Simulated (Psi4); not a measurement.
# HNO2 (nitrous acid): TDHF/cc-pVDZ (density fitting with cc-pvqz-jkfit, save jk yes, sweep point 5)

Wanted: the excited states of HNO2 (nitrous acid). 

The results are computed with Psi4 1.11.

4 further runs of the same task are left out: 4 set aside as unsound or not needed.

**What is known from experiment.**

Nitrous acid has planar trans and cis conformers, which need separate calculations. For the ideal gas at 0 K, a reference work gives formation enthalpies from the elements of $-17.37 \pm 0.32$ kcal/mol (trans) and $-16.85 \pm 0.32$ kcal/mol (cis) [1]. Another compilation gives $-78.66$ and $-76.57$ kJ/mol, respectively, for the gas [2]; these fit room temperature rather than 0 K, since the thermal shift makes the formation enthalpy more negative by roughly 6 kJ/mol. Both place trans lower, by $0.52$ kcal/mol [1] and $2.09$ kJ/mol [2]. Zero-point energy makes the 0 K formation enthalpies less negative than static reaction energies, by roughly 5 kcal/mol. The total dipole moment of the gas-phase cis conformer is compiled as $1.423$ D [4].

Infrared spectra were taken at 11 K in solid argon, on material sublimed from electron-irradiated ice and redeposited with the argon; both conformers were identified by comparison with literature band positions [3]. The trans lines include the O–H stretch at $3568.4$ cm$^{-1}$, the N=O stretch at $1688.1$ cm$^{-1}$ and, as the lower member of a close pair, the N–O–H bend at $1263.8$ cm$^{-1}$ [3]. For cis, the N=O stretch lies at $1632.8$ cm$^{-1}$ and the N–O stretch at $850.2$ cm$^{-1}$ [3]. These are anharmonic fundamentals of a molecule held in a matrix. A harmonic calculation should place the O–H stretch higher, by roughly 200 cm$^{-1}$, mostly through anharmonicity, with a smaller contribution from the lowering of this mode by argon.

Sources

[1] a printed reference work, on enthalpies of formation of small gas molecules
[2] a printed reference work, on thermochemical data and chemical exergy of inorganic compounds
[3] "VIZSLA -- Versatile Ice Zigzag Sublimation Setup for Laboratory Astrochemistry" (2021, arXiv:2107.00445)
[4] a printed reference work, on electric dipole moments of small molecules

The runs below aren't set against these values.

## Step 1: Starting point

The species is HNO2 (4 atoms), meant as a singlet with charge 0. SMILES: `O=NO`. The shape is that of a GFN2-xTB optimisation.

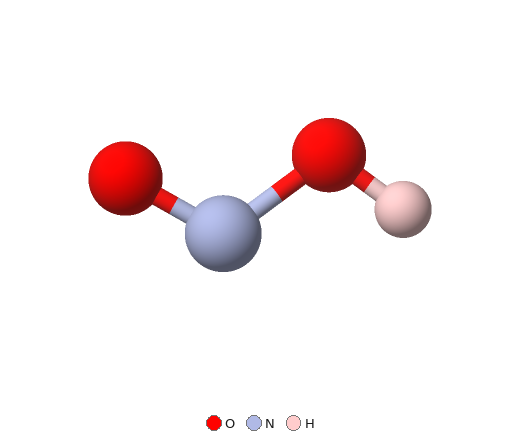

Viewed from a chosen angle; oxygen red, nitrogen light blue, hydrogen pink.

## Step 2: The excited states at TDHF/cc-pVDZ (density fitting with cc-pvqz-jkfit, save jk yes, sweep point 5)

input.dat

```
memory 1.6 GB

molecule {
  O      0.80256669     0.08634159     2.78037294
  N      0.60340845    -0.77747112     0.73185313
  O     -0.67514245     0.78595599    -0.95499199
  H     -0.73081378    -0.09482646    -2.55723408
  units au
  symmetry c1
}

set {
  basis cc-pVDZ
  reference rhf
  puream true
  scf_type df
  df_basis_scf cc-pvqz-jkfit
  save_jk true
}

from psi4.driver.procrouting.response.scf_response import tdscf_excitations
E, wfn = energy("hf", return_wfn=True)
states = tdscf_excitations(wfn, states=4, tda=False)
```

On the command line:

```bash
$ psi4 -n 1 input.dat output.dat
```

output.dat:

```text
[...]
  Running in c1 symmetry.
[...]
  Nuclear repulsion =   69.815417200840841
[...]
  Multiplicity = 1
[...]
  Nalpha       = 12
  Nbeta        = 12
[...]
    Number of basis functions: 47
[...]
   @DF-RHF iter   1:  -204.56434486114316   -7.19226e-01   1.00196e-02 DIIS/ADIIS
[...]
   @DF-RHF iter  10:  -204.65605914532230   -1.65172e-08   6.24747e-07 DIIS
[...]
    Orbital Energies [Eh]
    ---------------------
    Doubly Occupied:
       1A    -20.652727     2A    -20.638075     3A    -15.786260
       4A     -1.596939     5A     -1.408436     6A     -0.946909
       7A     -0.783478     8A     -0.722642     9A     -0.676975
      10A     -0.612705    11A     -0.518824    12A     -0.448257
[...]
  @DF-RHF Final Energy:  -204.65605914532230
   => Energetics <=
    Nuclear Repulsion Energy =             69.8154172008408409
    One-Electron Energy =                -419.3585109442760768
    Two-Electron Energy =                 144.8870345981129333
    Total Energy =                       -204.6560591453223026
[...]
 Multipole Moments:
 ------------------------------------------------------------------------------------
     Multipole            Electronic (a.u.)      Nuclear  (a.u.)        Total (a.u.)
 ------------------------------------------------------------------------------------
 L = 1.  Multiply by 2.5417464519 to convert [e a0] to [Debye]
 Dipole X            :          0.3767517           -0.4668098           -0.0900582
 Dipole Y            :         -0.3090208           -0.0751991           -0.3842198
 Dipole Z            :          0.7415215           -1.6570138           -0.9154923
 Magnitude           :                                                    0.9969260
[...]
**********                               WARNING                                **********
**********       The names of excited state variables changed between 1.5       **********
[...]
**********                               WARNING                                **********
**********  Length-gauge rotatory strengths are **NOT** gauge-origin invariant  **********
[...]
                                    Excitation Energy         Total Energy        Oscillator Strength             Rotatory Strength
[...]
Excited State    1 (1 A):   0.11677 au   390.21 nm f = 0.0017
[...]
Excited State    2 (1 A):   0.29143 au   156.34 nm f = 0.0005
[...]
Excited State    3 (1 A):   0.30991 au   147.02 nm f = 0.0881
[...]
Excited State    4 (1 A):   0.38055 au   119.73 nm f = 0.0818
[...]
**********                               WARNING                                **********
**********       The names of excited state variables changed between 1.5       **********
[...]
```

Run time: 1.4 s. Hardware: 1 thread of AMD EPYC 9R45 (Zen 5), shared host; peak memory 0.21 GiB.

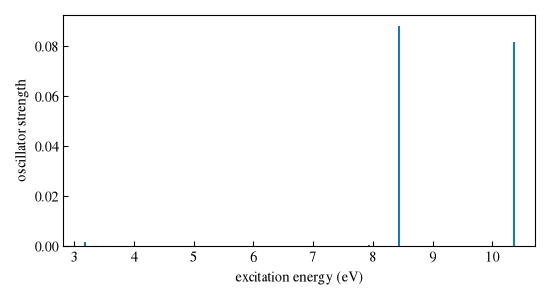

Vertical excitations as sticks.

The roots found:

```
excited state  energy (eV)  strength  label
            1        3.177    0.0017    A 1
            2        7.930    0.0005    A 1
            3        8.433    0.0881    A 1
            4       10.355    0.0819    A 1
```

## Step 3: Results

At TDHF/cc-pVDZ (density fitting with cc-pvqz-jkfit, save jk yes, sweep point 5):

| quantity | value |
| --- | --- |
| ground-state or mean-field energy | -204.65606 Eh |
| dipole moment (Hartree–Fock density) | 2.53 D |
| HOMO energy (Hartree–Fock orbitals) | -12.20 eV |
| LUMO energy (Hartree–Fock orbitals) | 2.91 eV |
| HOMO–LUMO gap (Hartree–Fock orbitals) | 15.10 eV |
| lowest excitation energy | 3.18 eV |

In words: The brightest of the 4 transitions from the ground state lies at 8.43 eV (147 nm, f = 0.088); the lowest, at 3.18 eV, has f = 0.002.
